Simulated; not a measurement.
# SO3 (SMILES O=S(=O)=O) at B2PLYP/6-311+G(d,p)

Aim: the vertical electron affinity of SO3 at B2PLYP/6-311+G**, from 2 runs. 

Program for the calculation: unnamed code.

36 further runs of the same task are left out: 2 that didn't finish, 34 set aside as unsound or not needed.

**What is known from experiment.**

Sulfur trioxide, SO₃, free molecule

The free SO₃ molecule is planar with D₃h symmetry, its three equivalent S–O bonds having strong multiple-bond character and a length of 1.4198 Å from infrared spectroscopy, a compiled value [8]. Removing one oxygen atom to leave SO₂ takes 342.7 kJ/mol in a reference compilation [7]. A static well depth exceeds the zero-kelvin dissociation energy by roughly 14 kJ/mol, the zero-point energy lost when the bond breaks.

For formation of the gas from the elements, reference works give enthalpies of −94.6 kcal/mol at 298.16 K [1], −94.39 kcal/mol at 298.15 K [2] and −395.4 kJ/mol [3]; these agree to within about 1 kJ/mol. The compiled standard molar entropy of the gas is 256.65 J/(mol K) at 298.15 K [4].

The electrons are firmly held, with a compiled first ionisation energy of 12.82 eV [6]. The oxygen atoms are only weakly basic: the compiled proton affinity is 588.3 kJ/mol [5], well below that of water.

The asymmetric stretch ν₃ is represented by an infrared band at 1396 cm⁻¹, assigned to SO₃ in an SO₂-containing mixed ice irradiated with soft X-rays at 50 K [9]. The same table also lists the band for unirradiated ice at 90 K [9], which makes its assignment to an irradiation product uncertain. It belongs in any case to a molecule in ice, and is a poor reference for the free molecule.

Sources

[1] a printed reference work, on thermodynamic properties and molecular dipole moments tables
[2] a printed reference work, on heats and free energies of formation of compounds
[3] a printed reference work, on standard thermodynamic properties of inorganic and organic substances
[4] a printed reference work, on thermochemical data of inorganic oxides and sulfates
[5] a printed reference work, on gas-phase proton affinities of small molecules
[6] a printed reference work, on ionisation energies of gas-phase atoms and small molecules
[7] a printed reference work, on melting points, boiling points and bond dissociation energies
[8] a printed reference work, on gas-phase molecular structures of inorganic molecules
[9] "The effect of broadband soft X-rays in SO2-containing ices: Implication on the photochemistry of ices towards young stellar objects" (2015, arXiv:1509.00237)

This is context; the session makes no direct comparison.

### Step 1. Starting point

SO3 has 4 atoms, charge 0, and is taken as a singlet. SMILES: `O=S(=O)=O`. The shape is that of a PBE0-D4/def2-TZVP optimisation.

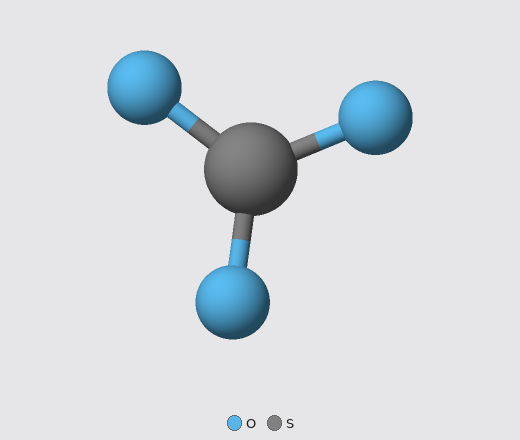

Viewed from a chosen angle; oxygen blue, sulfur grey.

### Step 2. The energy at B2PLYP/6-311+G(d,p)

The input, job.yaml:

```yaml
crystal:
  periodic: [false, false, false]
  atoms:
    - {symbol: O, position_ang: [-1.121570, -0.684610, 0.536720]}
    - {symbol: S, position_ang: [0.000010, -0.000030, -0.000040]}
    - {symbol: O, position_ang: [1.308940, -0.327680, 0.440460]}
    - {symbol: O, position_ang: [-0.187380, 1.012320, -0.977150]}
basis:
  gaussian:
    orbitals: 6-311+G_st__st_-spherical.json
total_charge: 0
hamiltonian:
  xc: {name: B2PLYP}
correlation:
  frozen_orbitals: {O: 1, S: 5}
accuracy: high
output: {orbitals: {seedname: orbitals}}
```

The basis set 6-311+G** is read from a file made from the Basis Set Exchange's data (not shown).

Launch:

```bash
$ dft run job.yaml --threads 1 --pin off --max-ram 3480MiB --events-out events.jsonl --progress --plain --runs-dir runs
```

Output:

```text
Warning: RAYON_NUM_THREADS=1 ignored (pool sized by the plan → 1); use --threads N
Functional definition: B2PLYP
  name "B2PLYP"
  parameter a = 0.53
  parameter c = 0.27
  exchange = (1 - a)*b88_x + a*exact_x
  correlation = (1 - c)*lyp_c + c*(mp2_os + mp2_ss)
1681 factors; integrals over basis functions are off by at most 3.8e-9 eV
mean field evaluation 1: about -16952.5147 eV, gradient 7.1e1 eV
mean field evaluation 2: about -16952.5770 eV, gradient 7.1e1 eV
mean field evaluation 4: about -16960.3596 eV, gradient 1.9e0 eV
mean field evaluation 8: about -16960.3720 eV, gradient 1.3e-1 eV
mean field evaluation 16: about -16960.3721 eV, gradient 2.3e-5 eV
mean field -16960.37206802 eV, -623.2821773465 hartree, gradient 7.6e-8 eV, S^2 0.000000; 0 other end points of the search recorded, 0 dependent functions left out
8 core orbitals not correlated: weight in the atoms' cores, before any rotation towards them, 1.000 or more for the frozen orbitals, at most 0.000 for the correlated occupied ones
reference -16960.37209150 eV, -623.2821782096 hartree; 12, 12 occupied and 76, 76 virtual orbitals, 1681 factors
second order -25.67291179 eV of doubles, -0.00000000 eV of singles
Total energy: -16967.30377768 eV, -623.5369129783 hartree
```

It took 6.3 s on 1 thread of Arm Neoverse V2, shared host; peak memory 0.26 GiB.

### Step 3. The doublet anion

The input, job.yaml:

```yaml
basis:
  gaussian:
    orbitals: 6-311+G_st__st_-spherical.json
crystal:
  periodic: [false, false, false]
  atoms:
    - symbol: O
      position_ang: [-1.121570, -0.684610, 0.536720]
    - symbol: S
      position_ang: [0.000010, -0.000030, -0.000040]
    - symbol: O
      position_ang: [1.308940, -0.327680, 0.440460]
    - symbol: O
      position_ang: [-0.187380, 1.012320, -0.977150]
total_charge: -1
magnetization:
  spin_polarized: true
  initial_magnetization: 1
hamiltonian:
  xc: {name: B2PLYP}
correlation:
  frozen_orbitals: {O: 1, S: 5}
accuracy: high
output: {orbitals: {seedname: orbitals}}
```

The basis set 6-311+G** is read from a file made from the Basis Set Exchange's data (not shown).

Launch:

```bash
$ dft run job.yaml --threads 1 --pin off --max-ram 3480MiB --events-out events.jsonl --progress --plain --runs-dir runs
```

Output, cut to the lines that bear on the results:

```text
Warning: RAYON_NUM_THREADS=1 ignored (pool sized by the plan → 1); use --threads N
Functional definition: B2PLYP
  name "B2PLYP"
[...]
1680 factors; integrals over basis functions are off by at most 3.8e-9 eV
[...]
mean field -16960.72221436 eV, -623.2950449874 hartree, gradient 5.6e-8 eV, S^2 0.757174; 2 other end points of the search recorded, 0 dependent functions left out
8 core orbitals not correlated: weight in the atoms' cores, before any rotation towards them, 1.000 or more for the frozen orbitals, at most 0.000 for the correlated occupied ones
reference -16960.72223256 eV, -623.2950456563 hartree; 13, 12 occupied and 75, 76 virtual orbitals, 1680 factors
second order -26.21482370 eV of doubles, -0.00000000 eV of singles
Total energy: -16967.80023496 eV, -623.5551574468 hartree
```

Wall time 24 s (1 thread of Arm Neoverse V2, shared host); peak memory 0.39 GiB.

### Step 4. Outcome

At B2PLYP/6-311+G**, 8 core orbitals frozen:

| quantity | value |
| --- | --- |
| singlet SO3: total energy | -623.53691 Eh |
| singlet SO3: HOMO energy (SCF part's orbitals) | -11.84 eV |
| singlet SO3: LUMO energy (SCF part's orbitals) | -1.39 eV |
| singlet SO3: HOMO–LUMO gap (SCF part's orbitals) | 10.45 eV |
| doublet anion: total energy | -623.55516 Eh |
| doublet anion: HOMO energy (SCF part's orbitals) (highest over α and β) | 0.68 eV |
| doublet anion: LUMO energy (SCF part's orbitals) (lowest over α and β) | 4.31 eV |
| doublet anion: ⟨S²⟩ | 0.757 |
| vertical electron affinity (to the doublet anion) | 0.496 eV |

**Reading.** At fixed nuclei the extra electron is bound by 0.50 eV (11.4 kcal/mol). The HOMO (doublet anion) lies at positive energy, 0.68 eV; only total energies tell whether the electron is bound.
